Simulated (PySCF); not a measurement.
# UB2PLYP/ccECP-cc-pVDZ (core potential) run of PH (SMILES [PH])

Aim: the energy change on altering one bond length of PH at UB2PLYP/ccECP-cc-pVDZ (core potential), from 2 runs. The job is set up through a Python script.

The results are computed with PySCF 2.14.0.

6 further runs of the same task are left out: 6 set aside as unsound or not needed.

**What is known from experiment.**

The values here are for the free PH radical in the gas phase and its deuterated form PD, all taken from reference works. For the X ³Σ⁻ ground state, an equilibrium P–H bond length of 1.422 Å is tabulated [2]. Rotational analysis of the emission bands of ³¹P²H gives r₀ = 1.429 Å in the same state and 1.461 Å in the excited A ³Π state [3], so the bond lengthens by 0.032 Å on excitation. The r₀ values are effective lengths for the lowest vibrational level and include zero-point motion, which makes them longer than the equilibrium length by roughly 0.01 Å.

The rotational constants B₀, from the electronic emission spectrum, are 8.412 cm⁻¹ (X ³Σ⁻) and 8.025 cm⁻¹ (A ³Π) for ³¹P¹H, and 4.363 and 4.175 cm⁻¹ for the same two states of ³¹P²H [3]. Deuteration nearly halves B₀ because it almost doubles the reduced mass, while the drop from X to A in both isotopologues reflects the longer bond of the excited state. These constants also refer to the lowest vibrational level, and so lie slightly below the equilibrium constants.

The harmonic frequency ωₑ of the ground state is tabulated as 2380 cm⁻¹ [2], but this is an old value, and later measurements give about 2365 cm⁻¹. The electron affinity of the neutral radical is 1.03 eV [1].

Sources

[1] a printed reference work, on molecular dipole moments, polarizabilities and electron affinities
[2] a printed reference work, on ab initio calculations of small molecule properties
[3] a printed reference work, on spectroscopic constants of diatomic molecules

The runs below aren't set against these values.

## Step 1: The system as given

PH: 2 atoms, total charge 0, spin state triplet. As SMILES, `[PH]`. The shape is that of a GFN2-xTB optimisation.

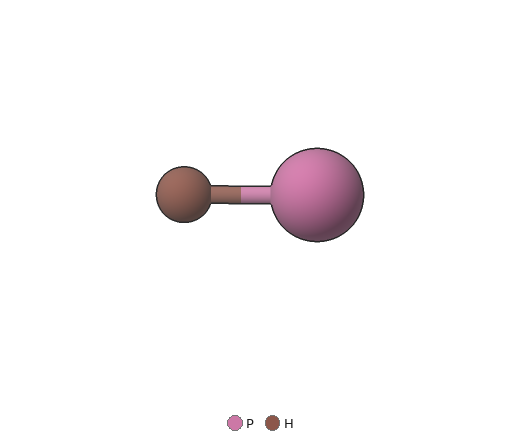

Viewed from a chosen angle; phosphorus pink, hydrogen brown.

## Step 2: A single-point energy at UB2PLYP/ccECP-cc-pVDZ (core potential)

Input file job.py:

```python
# HP
from pyscf import gto, dft, mp

system = gto.M(
    atom=[
    ('P', (0.000000, 0.000000, 0.000000)),
    ('H', (0.000000, 0.000000, 1.399070)),
],
    basis='ccecp-cc-pvdz',
    verbose=4,
    max_memory=1860,
    ecp='ccecp',
    spin=2,
)

myscf = dft.UKS(system)
myscf.xc = '0.53*HF + 0.47*B88, 0.73*LYP'
myscf.conv_tol = 1e-10
myscf.grids.level = 5
myscf.kernel()
if not myscf.converged:
    myscf = myscf.newton().run(myscf.mo_coeff, myscf.mo_occ)

pt = mp.MP2(myscf).run()
etot = myscf.e_tot + 0.27 * pt.e_corr
print('PT2 part  %.8f' % (0.27 * pt.e_corr))
print('E(%s) = %.9f' % ('B2PLYP', etot))
```

Launch:

```bash
$ OMP_NUM_THREADS=1 python job.py
```

Output:

```text
PySCF version 2.14.0

[INPUT] num. atoms = 2
[INPUT] num. electrons = 6
[INPUT] charge = 0
[INPUT] spin (= nelec alpha-beta = 2S) = 2
[INPUT] symmetry False subgroup None
[INPUT] Mole.unit = angstrom
[INPUT] Symbol           X                Y                Z      unit          X                Y                Z       unit  Magmom
[INPUT]  1 P      0.000000000000   0.000000000000   0.000000000000 AA    0.000000000000   0.000000000000   0.000000000000 Bohr   0.0
[INPUT]  2 H      0.000000000000   0.000000000000   1.399070000000 AA    0.000000000000   0.000000000000   2.643859129095 Bohr   0.0

nuclear repulsion = 1.89117489089181
number of shells = 8
number of NR pGTOs = 61
number of NR cGTOs = 18
basis = ccecp-cc-pvdz
ecp = ccecp

******** <class 'pyscf.dft.uks.UKS'> ********
method = UKS
initial guess = minao
damping factor = 0
level_shift factor = 0
DIIS = <class 'pyscf.scf.diis.CDIIS'>
diis_start_cycle = 1
diis_space = 8
diis_damp = 0
SCF conv_tol = 1e-10
SCF conv_tol_grad = None
SCF max_cycles = 50
direct_scf = True
direct_scf_tol = 1e-13
number electrons alpha = 4  beta = 2
XC library pyscf.dft.libxc version 7.0.0
    S. Lehtola, C. Steigemann, M. J.T. Oliveira, and M. A.L. Marques.,  SoftwareX 7, 1–5 (2018)
XC functionals = 0.53*HF + 0.47*B88, 0.73*LYP
    A. D. Becke.,  Phys. Rev. A 38, 3098 (1988)
    C. Lee, W. Yang, and R. G. Parr.,  Phys. Rev. B 37, 785 (1988)
    B. Miehlich, A. Savin, H. Stoll, and H. Preuss.,  Chem. Phys. Lett. 157, 200 (1989)
radial grids:
    Treutler-Ahlrichs [JCP 102, 346 (1995); DOI:10.1063/1.469408] (M4) radial grids

becke partition: Becke, JCP 88, 2547 (1988); DOI:10.1063/1.454033
pruning grids: <function nwchem_prune>
grids dens level: 5
symmetrized grids: False
atomic radii adjust function: <function treutler_atomic_radii_adjust>
small_rho_cutoff = 0
Set gradient conv threshold to 1e-05
tot grids = 67128
init E= -6.7489787519421
[... the frontier-level lines of each cycle are left out ...]


cycle= 1 E= -6.99213619554194  delta_E= -0.243  |g|= 0.0718  |ddm|=  1.6
cycle= 2 E= -6.99790020548136  delta_E= -0.00576  |g|= 0.0212  |ddm|= 0.276
cycle= 3 E= -6.9984590827773  delta_E= -0.000559  |g|= 0.00725  |ddm|= 0.0613
cycle= 4 E= -6.99853773018834  delta_E= -7.86e-05  |g|= 0.00142  |ddm|= 0.0265
cycle= 5 E= -6.99854116424763  delta_E= -3.43e-06  |g|= 0.000402  |ddm|= 0.00486
cycle= 6 E= -6.9985414642552  delta_E= -3e-07  |g|= 0.000139  |ddm|= 0.00122
cycle= 7 E= -6.99854151824789  delta_E= -5.4e-08  |g|= 4.78e-05  |ddm|= 0.000731
cycle= 8 E= -6.99854152510974  delta_E= -6.86e-09  |g|= 5.7e-06  |ddm|= 0.000346
cycle= 9 E= -6.99854152520252  delta_E= -9.28e-11  |g|= 2.85e-07  |ddm|= 3.97e-05
Extra cycle  E= -6.99854152520267  delta_E= -1.51e-13  |g|= 1.24e-07  |ddm|= 1.36e-06
converged SCF energy = -6.99854152520267  <S^2> = 2.0107414  2S+1 = 3.0071524

******** <class 'pyscf.mp.ump2.UMP2'> ********
nocc = (np.int64(4), np.int64(2)), nmo = (18, 18)
E(UMP2) = -7.09956663732021  E_corr = -0.101025112117537
E(SCS-UMP2) = -7.10162045789314  E_corr = -0.103078932690463
E_corr(same-spin) = -0.0209436944429794
E_corr(oppo-spin) = -0.080081417674558
PT2 part  -0.02727678
E(B2PLYP) = -7.025818305
```

Wall time 1.9 s (1 thread of Arm Neoverse V1, shared host); peak memory 0.17 GiB.

## Step 3: The distorted shape, same level

Input file geometry.xyz:

```xyz
2
HP
P      0.000000     0.000000    -2.518330
H      0.000000     0.000000     1.399070
```

Input file calc.py:

```python
from pyscf import gto, dft, mp

molecule = gto.Mole()
molecule.atom = 'geometry.xyz'
molecule.spin = 2
molecule.ecp = {'P': 'ccecp', 'H': 'ccecp'}
molecule.verbose = 4
molecule.max_memory = 1860
molecule.basis = 'ccecp-cc-pvdz'
molecule.build()

mf = dft.UKS(molecule, xc='0.53*HF + 0.47*B88, 0.73*LYP')
mf.grids.level = 5
mf.conv_tol = 1e-10
mf.kernel()
if not mf.converged:
    mf = mf.newton().run(mf.mo_coeff, mf.mo_occ)

pt = mp.MP2(mf).run()
e_tot = mf.e_tot + 0.27 * pt.e_corr
print('PT2 part  %.8f' % (0.27 * pt.e_corr))
print(f'total energy: {e_tot:.8f} hartree')
```

Launch:

```bash
$ OMP_NUM_THREADS=1 python calc.py
```

Output:

```text
PySCF version 2.14.0

[INPUT] num. atoms = 2
[INPUT] num. electrons = 6
[INPUT] charge = 0
[INPUT] spin (= nelec alpha-beta = 2S) = 2
[INPUT] symmetry False subgroup None
[INPUT] Mole.unit = angstrom
[INPUT] Symbol           X                Y                Z      unit          X                Y                Z       unit  Magmom
[INPUT]  1 P      0.000000000000   0.000000000000  -2.518330000000 AA    0.000000000000   0.000000000000  -4.758953991276 Bohr   0.0
[INPUT]  2 H      0.000000000000   0.000000000000   1.399070000000 AA    0.000000000000   0.000000000000   2.643859129095 Bohr   0.0

nuclear repulsion = 0.675418914228825
number of shells = 8
number of NR pGTOs = 61
number of NR cGTOs = 18
basis = ccecp-cc-pvdz
ecp = {'P': 'ccecp', 'H': 'ccecp'}

******** <class 'pyscf.dft.uks.UKS'> ********
method = UKS
initial guess = minao
damping factor = 0
level_shift factor = 0
DIIS = <class 'pyscf.scf.diis.CDIIS'>
diis_start_cycle = 1
diis_space = 8
diis_damp = 0
SCF conv_tol = 1e-10
SCF conv_tol_grad = None
SCF max_cycles = 50
direct_scf = True
direct_scf_tol = 1e-13
number electrons alpha = 4  beta = 2
XC library pyscf.dft.libxc version 7.0.0
    S. Lehtola, C. Steigemann, M. J.T. Oliveira, and M. A.L. Marques.,  SoftwareX 7, 1–5 (2018)
XC functionals = 0.53*HF + 0.47*B88, 0.73*LYP
    A. D. Becke.,  Phys. Rev. A 38, 3098 (1988)
    C. Lee, W. Yang, and R. G. Parr.,  Phys. Rev. B 37, 785 (1988)
    B. Miehlich, A. Savin, H. Stoll, and H. Preuss.,  Chem. Phys. Lett. 157, 200 (1989)
radial grids:
    Treutler-Ahlrichs [JCP 102, 346 (1995); DOI:10.1063/1.469408] (M4) radial grids

becke partition: Becke, JCP 88, 2547 (1988); DOI:10.1063/1.454033
pruning grids: <function nwchem_prune>
grids dens level: 5
symmetrized grids: False
atomic radii adjust function: <function treutler_atomic_radii_adjust>
small_rho_cutoff = 0
Set gradient conv threshold to 1e-05
tot grids = 67128
init E= -6.57786615342022
[... the frontier-level lines of each cycle are left out ...]

cycle= 1 E= -6.72224923955898  delta_E= -0.144  |g|= 0.204  |ddm|= 1.56
cycle= 2 E= -6.51387027360353  delta_E= 0.208  |g|= 0.293  |ddm|= 1.45
cycle= 3 E= -6.7597645640297  delta_E= -0.246  |g|= 0.148  |ddm|= 1.27
cycle= 4 E= -6.81982718400735  delta_E= -0.0601  |g|= 0.092  |ddm|= 0.429
cycle= 5 E= -6.86403224161398  delta_E= -0.0442  |g|= 0.0801  |ddm|= 0.383
cycle= 6 E= -6.89631234284397  delta_E= -0.0323  |g|= 0.0326  |ddm|= 0.743
cycle= 7 E= -6.897648661802  delta_E= -0.00134  |g|= 0.0163  |ddm|= 0.104
cycle= 8 E= -6.89801228366239  delta_E= -0.000364  |g|= 0.00607  |ddm|= 0.0716
cycle= 9 E= -6.89806955736034  delta_E= -5.73e-05  |g|= 0.00151  |ddm|= 0.0353
cycle= 10 E= -6.89806991400418  delta_E= -3.57e-07  |g|= 0.00139  |ddm|= 0.00535
cycle= 11 E= -6.89807331829604  delta_E= -3.4e-06  |g|= 0.000291  |ddm|= 0.0073
cycle= 12 E= -6.89807345574927  delta_E= -1.37e-07  |g|= 2.27e-05  |ddm|= 0.0018
cycle= 13 E= -6.89807345670144  delta_E= -9.52e-10  |g|= 6.21e-06  |ddm|= 0.00012
cycle= 14 E= -6.89807345682354  delta_E= -1.22e-10  |g|= 4.24e-07  |ddm|= 2.74e-05
cycle= 15 E= -6.89807345682401  delta_E= -4.68e-13  |g|= 1.22e-08  |ddm|= 1.82e-06
Extra cycle  E= -6.89807345682403  delta_E= -1.51e-14  |g|= 3.26e-09  |ddm|= 3.8e-08
converged SCF energy = -6.89807345682403  <S^2> = 2.9935951  2S+1 = 3.6019967

******** <class 'pyscf.mp.ump2.UMP2'> ********
nocc = (np.int64(4), np.int64(2)), nmo = (18, 18)
E(UMP2) = -6.97387561571692  E_corr = -0.0758021588928918
E(SCS-UMP2) = -6.97141320240529  E_corr = -0.0733397455812673
E_corr(same-spin) = -0.0203340520271572
E_corr(oppo-spin) = -0.0554681068657346
PT2 part  -0.02046658
total energy: -6.91854004 hartree
```

Run time: 2.9 s. Hardware: 1 thread of Arm Neoverse V1, shared host; peak memory 0.17 GiB.

## Step 4: Outcome

At UB2PLYP/ccECP-cc-pVDZ (core potential):

| quantity | value |
| --- | --- |
| first shape: total energy | -7.02582 Eh |
| first shape: dipole moment (SCF part) | 0.73 D |
| first shape: HOMO energy (SCF part's orbitals) (highest over α and β) | -8.34 eV |
| first shape: LUMO energy (SCF part's orbitals) (lowest over α and β) | -1.26 eV |
| first shape: ⟨S²⟩ | 2.011 |
| distorted shape: total energy | -6.91854 Eh |
| distorted shape: dipole moment (SCF part) | 0.01 D |
| distorted shape: HOMO energy (SCF part's orbitals) (highest over α and β) | -8.54 eV |
| distorted shape: LUMO energy (SCF part's orbitals) (lowest over α and β) | -1.20 eV |
| distorted shape: ⟨S²⟩ | 2.994 |
| energy change with the P1–H2 bond stretched from 1.399 to 3.917 Å | 2.919 eV |

**Reading.** With the P1–H2 bond stretched from 1.399 to 3.917 Å the energy rises by 2.92 eV (282 kJ/mol). The first shape isn't relaxed at this level, so the change isn't measured from a minimum. ⟨S²⟩ (distorted shape) is 2.99 where a pure triplet has 2.00: the reference is spin-contaminated.
